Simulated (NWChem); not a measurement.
# HO2 (hydroperoxy): levels of theory compared

Wanted: a comparison of 6 runs (UHF/3-21G, UHF/pcseg-1, UB3LYP/6-31G*, UPBE0/def2-SVP, UPBE/def2-TZVPPD, UPBE0/def2-TZVPPD) of HO2 (hydroperoxy). 

The results are computed with NWChem 7.3.0.

6 further runs of the same task are left out: 6 set aside as unsound or not needed. Runs told in other sessions of the task aren't counted.

**Experimental background.**

Laser magnetic resonance on the gaseous radical gives the rotational constants. An early determination, taken from a reference work, has A = 20.358 ± 0.003 cm⁻¹, B = 1.1179 ± 0.0008 cm⁻¹ and C = 1.0567 ± 0.0005 cm⁻¹ [3].

Matrix-isolation spectroscopy gives the vibrational fundamentals. A reference work lists the O–H stretch at 3414 cm⁻¹, the bend at 1389 cm⁻¹ and the O–O stretch at 1101 cm⁻¹ [8]. Infrared spectra of carbon-doped solid argon at 10 K, irradiated with vacuum-ultraviolet light, show a band at 1388.5 cm⁻¹ that is assigned to HOO and labelled ν₁ [7]. Its position is that of the bend, usually numbered ν₂. The O–H stretch needs the most care in a comparison: a harmonic calculation on the free molecule should lie higher by roughly 250 cm⁻¹, mostly through anharmonicity, with a matrix shift of some 20 cm⁻¹ included.

Electron spectroscopy of the gas gives a vertical ionisation energy of 11.5 eV for the outermost valence shell [1]. Another reference work gives a first ionisation energy of 11.35 ± 0.01 eV [2]. The lower figure is what would be expected of an adiabatic threshold, so the two need not conflict.

Thermochemical compilations give the enthalpy of formation of the gas from the elements. One evaluation has 15.2 kJ/mol at 0 K and 12.3 kJ/mol at 298 K [4]. An older 298 K value of 13.8 ± 3.3 kJ/mol [6] agrees with the latter within its uncertainty, whereas another old value, 22.2 ± 8 kJ/mol [5], is too high. Zero-point motion raises the 0 K enthalpy by roughly 15 kJ/mol over a purely electronic reaction energy, because the radical holds more zero-point energy than the H₂ and O₂ from which it is formed.

Sources

[1] a printed reference work, on molecular photoionization in astrophysics and aeronomy
[2] a printed reference work, on ionisation energies of gas-phase atoms and small molecules
[3] a printed reference work, on laser magnetic resonance spectra of gaseous free radicals
[4] a printed reference work, on gas-phase enthalpies of formation of atmospheric species
[5] a printed reference work, on heats of formation of free radicals
[6] a printed reference work, on standard thermodynamic properties of minerals and gases
[7] "Laboratory experiments on the low temperature formation of carbonaceous grains in the ISM" (2017, arXiv:1710.08445)
[8] a printed reference work, on vibrational frequencies of small inorganic molecules

This is context; the session makes no direct comparison.

## 1. Starting point

HO2 has 3 atoms, charge 0, and is taken as a doublet. SMILES: `[O]O`. Geometry: relaxed at PBE0-D4/def2-TZVP.

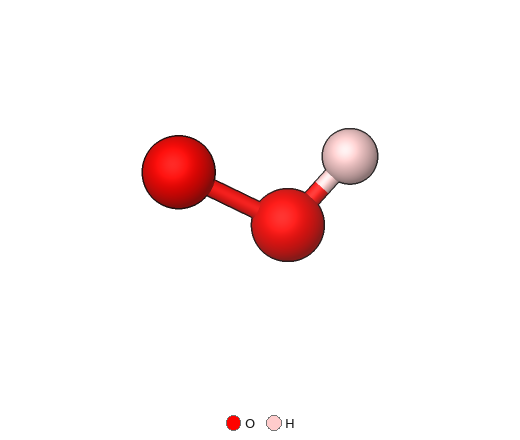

The structure, seen from a chosen angle (oxygen red, hydrogen pink).

## 2. Energy and forces at UHF/3-21G (run 1)

File ho2.nw:

```
start ho2
title "HO2 gradient"
memory stack 880 mb heap 220 mb global 1100 mb

geometry units angstrom noautosym nocenter noautoz
  O     -0.355150     0.941950    -0.088650
  O     -0.244540    -0.359400    -0.172440
  H      0.599690    -0.582550     0.261090
end

basis spherical bse
  * library 3-21G
end

scf
  doublet
  uhf
  thresh 1e-08
  maxiter 80
  noprint "final vectors analysis"
end

task scf gradient
```

The run is started by

```bash
nwchem ho2.nw > ho2.out
```

The program printed:

```text
[...]
  functions       =    20
[...]
  wavefunction    = UHF
[...]
         Total SCF energy =   -149.342868320294
      One electron energy =   -270.589199605214
      Two electron energy =     88.715772022813
 Nuclear repulsion energy =     32.530559262107
                       Sz =      0.5000
                 Sz(Sz+1) =      0.7500
                      S^2 =      0.7556
[...]
                         UHF ENERGY GRADIENTS
    atom               coordinates                        gradient
                 x          y          z           x          y          z
   1 O      -0.671136   1.780027  -0.167524    0.012114  -0.105156  -0.005047
   2 O      -0.462114  -0.679168  -0.325864   -0.015093   0.101047   0.002976
   3 H       1.133250  -1.100860   0.493389    0.002979   0.004109   0.002071
[...]
```

It took 1.1 s on 1 thread of Intel Xeon Platinum 8259CL at 2.50GHz (Skylake/Cascade Lake), shared host; peak memory 0.099 GiB.

## 3. Energy and gradient at UHF/pcseg-1 (run 2)

File sp.nw:

```
start sp
title "hydroperoxy"
memory 2200 mb

geometry units angstrom noautosym nocenter noautoz
 O       -0.355150       0.941950      -0.088650
 O       -0.244540      -0.359400      -0.172440
 H        0.599690      -0.582550       0.261090
end

basis spherical bse
 * library pcseg-1
end

scf
 doublet
 uhf
 thresh 1e-08
 maxiter 80
end

task scf gradient
```

The run is started by

```bash
nwchem sp.nw > sp.out
```

The program printed:

```text
[...]
  functions       =    33
[...]
  wavefunction    = UHF
[...]
         Total SCF energy =   -150.130323802082
      One electron energy =   -271.510738727373
      Two electron energy =     88.849855663185
 Nuclear repulsion energy =     32.530559262107
                       Sz =      0.5000
                 Sz(Sz+1) =      0.7500
                      S^2 =      0.7598
[...]
                         UHF ENERGY GRADIENTS
    atom               coordinates                        gradient
                 x          y          z           x          y          z
   1 O      -0.671136   1.780027  -0.167524    0.000289   0.000825   0.000248
   2 O      -0.462114  -0.679168  -0.325864   -0.020375   0.003930  -0.010624
   3 H       1.133250  -1.100860   0.493389    0.020086  -0.004755   0.010376
[...]
```

Run time: 2.8 s. Hardware: 1 thread of Intel Xeon Platinum 8259CL at 2.50GHz (Skylake/Cascade Lake), shared host; peak memory 0.1 GiB.

## 4. Energy and gradient at UB3LYP/6-31G(d) (spherical functions) (run 3)

File run.py:

```python
from ase import Atoms
from ase.calculators.nwchem import NWChem

molecule = Atoms(['O', 'O', 'H'], positions=[
    [-0.355150, 0.941950, -0.088650],
    [-0.244540, -0.359400, -0.172440],
    [0.599690, -0.582550, 0.261090],
])

calc = NWChem(
    label='input',
    theory='dft',
    memory='2200 mb',
    basis='6-31G*',
    basispar='spherical bse',
    dft={'xc': 'b3lyp', 'mult': '2', 'grid': 'xfine', 'convergence': 'energy 1e-08', 'iterations': '100', 'mulliken': None, 'print': 'low'},
)
molecule.calc = calc

forces = molecule.get_forces()
print("Total energy (eV):", round(molecule.get_potential_energy(), 6))
print("forces (eV/A):")
for s, f in zip(molecule.symbols, forces):
    print(f"{s:2s} {f[0]:10.5f} {f[1]:10.5f} {f[2]:10.5f}")
```

The run is started by

```bash
export ASE_NWCHEM_COMMAND="nwchem PREFIX.nwi > PREFIX.nwo"
python run.py
```

The program printed:

```text
Total energy (eV): -4106.070285
forces (eV/A):
O    -0.08726    1.05122    0.06885
O    -0.30529   -0.95074   -0.27074
H     0.39250   -0.10048    0.20193
```

The calculator wrote input.nwi:

```
title "input"

permanent_dir input

scratch_dir input

start input

geometry units angstrom nocenter noautosym noautoz
  O  -3.5515000000000002e-01 9.4194999999999995e-01 -8.8650000000000007e-02
  O  -2.4454000000000001e-01 -3.5940000000000000e-01 -1.7244000000000001e-01
  H  5.9968999999999995e-01 -5.8255000000000001e-01 2.6108999999999999e-01
end

memory 2200 mb

basis spherical bse noprint
   * library 6-31G*
end

dft
  xc b3lyp
  mult 2
  grid xfine
  convergence energy 1e-08
  iterations 100
  mulliken
  print low
end

task dft gradient
```

input.nwo, cut to the lines that bear on the results:

```text
[...]
         Total DFT energy =     -150.895301003335
      One electron energy =     -271.872648731104
           Coulomb energy =      105.904543989038
    Exchange-Corr. energy =      -17.457755523376
 Nuclear repulsion energy =       32.530559262107
[... 29 lines left out ...]
    Atom       Charge   Shell Charges
 -----------   ------   -------------------------------------------------------
[...]
      <S2> =      0.7526 (Exact =     0.7500)
                         DFT ENERGY GRADIENTS
    atom               coordinates                        gradient
                 x          y          z           x          y          z
   1 O      -0.671136   1.780027  -0.167524    0.001697  -0.020443  -0.001339
   2 O      -0.462114  -0.679168  -0.325864    0.005937   0.018489   0.005265
   3 H       1.133250  -1.100860   0.493389   -0.007633   0.001954  -0.003927
 Task  times  cpu:       12.4s     wall:       12.4s
 Total times  cpu:       12.4s     wall:       12.4s
```

Wall time 14 s (1 thread of Intel Xeon Platinum 8259CL at 2.50GHz (Skylake/Cascade Lake), shared host); peak memory 0.12 GiB.

Runs 4 to 5 aren't shown in full; the table further down has their settings and results.

## 5. Energy and gradient at UPBE0/def2-TZVPPD (run 6)

File a.xyz:

```xyz
3
HO2 PBE0
O     -0.355150     0.941950    -0.088650
O     -0.244540    -0.359400    -0.172440
H      0.599690    -0.582550     0.261090
```

File run.py:

```python
from ase.io import read
from ase.calculators.nwchem import NWChem

atoms = read('a.xyz')

calc = NWChem(
    label='a',
    theory='dft',
    memory='2200 mb',
    basis='def2-TZVPPD',
    basispar='spherical bse',
    dft={'xc': 'pbe0', 'mult': '2', 'grid': 'fine', 'convergence': 'energy 1e-08', 'iterations': '100', 'mulliken': None},
)
atoms.calc = calc

forces = atoms.get_forces()
print(f"energy = {atoms.get_potential_energy():.6f} eV")
print("forces (eV/A):")
for s, f in zip(atoms.symbols, forces):
    print(f"{s:2s} {f[0]:10.5f} {f[1]:10.5f} {f[2]:10.5f}")
```

The run is started by

```bash
export ASE_NWCHEM_COMMAND="nwchem PREFIX.nwi > PREFIX.nwo"
python run.py
```

The program printed:

```text
energy = -4104.021424 eV
forces (eV/A):
O     0.00525   -0.01589    0.00113
O     0.09256   -0.01604    0.04844
H    -0.09780    0.03193   -0.04957
```

The calculator wrote a.nwi:

```
title "a"

permanent_dir a

scratch_dir a

start a

geometry units angstrom nocenter noautosym noautoz
  O  -3.5515000000000002e-01 9.4194999999999995e-01 -8.8650000000000007e-02
  O  -2.4454000000000001e-01 -3.5940000000000000e-01 -1.7244000000000001e-01
  H  5.9968999999999995e-01 -5.8255000000000001e-01 2.6108999999999999e-01
end

memory 2200 mb

basis spherical bse noprint
   * library def2-TZVPPD
end

dft
  xc pbe0
  mult 2
  grid fine
  convergence energy 1e-08
  iterations 100
  mulliken
end

task dft gradient
```

a.nwo, cut to the lines that bear on the results:

```text
[...]
      One electron energy =     -271.790236141139
[... 2 lines left out ...]
 Nuclear repulsion energy =       32.530559262107
[... 1501 lines left out ...]
          Convergence on energy requested:  1.00D-08
[... 22 lines left out ...]
          Spatial weights used:  Erf1
[...]
  wavefunction    = open shell
                         DFT ENERGY GRADIENTS
    atom               coordinates                        gradient
                 x          y          z           x          y          z
   1 O      -0.671136   1.780027  -0.167524   -0.000102   0.000309  -0.000022
   2 O      -0.462114  -0.679168  -0.325864   -0.001800   0.000312  -0.000942
   3 H       1.133250  -1.100860   0.493389    0.001902  -0.000621   0.000964
[...]
```

It took 47 s on 1 thread of Intel Xeon Platinum 8259CL at 2.50GHz (Skylake/Cascade Lake), shared host; peak memory 0.13 GiB.

## 6. The series

```csv
run,level,iteration cap,module,energy (Eh),dipole moment (D),⟨S²⟩,largest force (eV/Å),wall time
1,UHF/3-21G,80,scf,-149.342868,2.28,0.756,5.449,1.1 s
2,UHF/pcseg-1,80,scf,-150.130324,2.12,0.760,1.199,2.8 s
3,UB3LYP/6-31G* (spherical functions),100,dft,-150.895301,–,0.753,1.057,14 s
4,UPBE0/def2-SVP,100,dft,-150.629377,2.29,0.753,0.419,14 s
5,UPBE/def2-TZVPPD,100,dft,-150.831276,2.24,0.752,1.150,38 s
6,UPBE0/def2-TZVPPD,100,dft,-150.820007,2.20,0.754,0.114,47 s
```

## 7. Results

```
                                 quantity          value
                      run 6: total energy  -150.82001 Eh
                     run 6: dipole moment         2.20 D
run 6: HOMO energy (highest over α and β)       -8.14 eV
 run 6: LUMO energy (lowest over α and β)       -3.04 eV
                              run 6: ⟨S²⟩          0.754
          run 6: largest force on an atom     0.114 eV/Å
```

In words: Over runs 1, 2, 4, 5, 6 the dipole moment (its size) runs from 2.12 D (UHF/pcseg-1) to 2.29 D (UPBE0/def2-SVP). The two ends differ in method and basis. Totals of different functionals can't be ranked against each other. All runs together took 2 min, the longest 47 s.
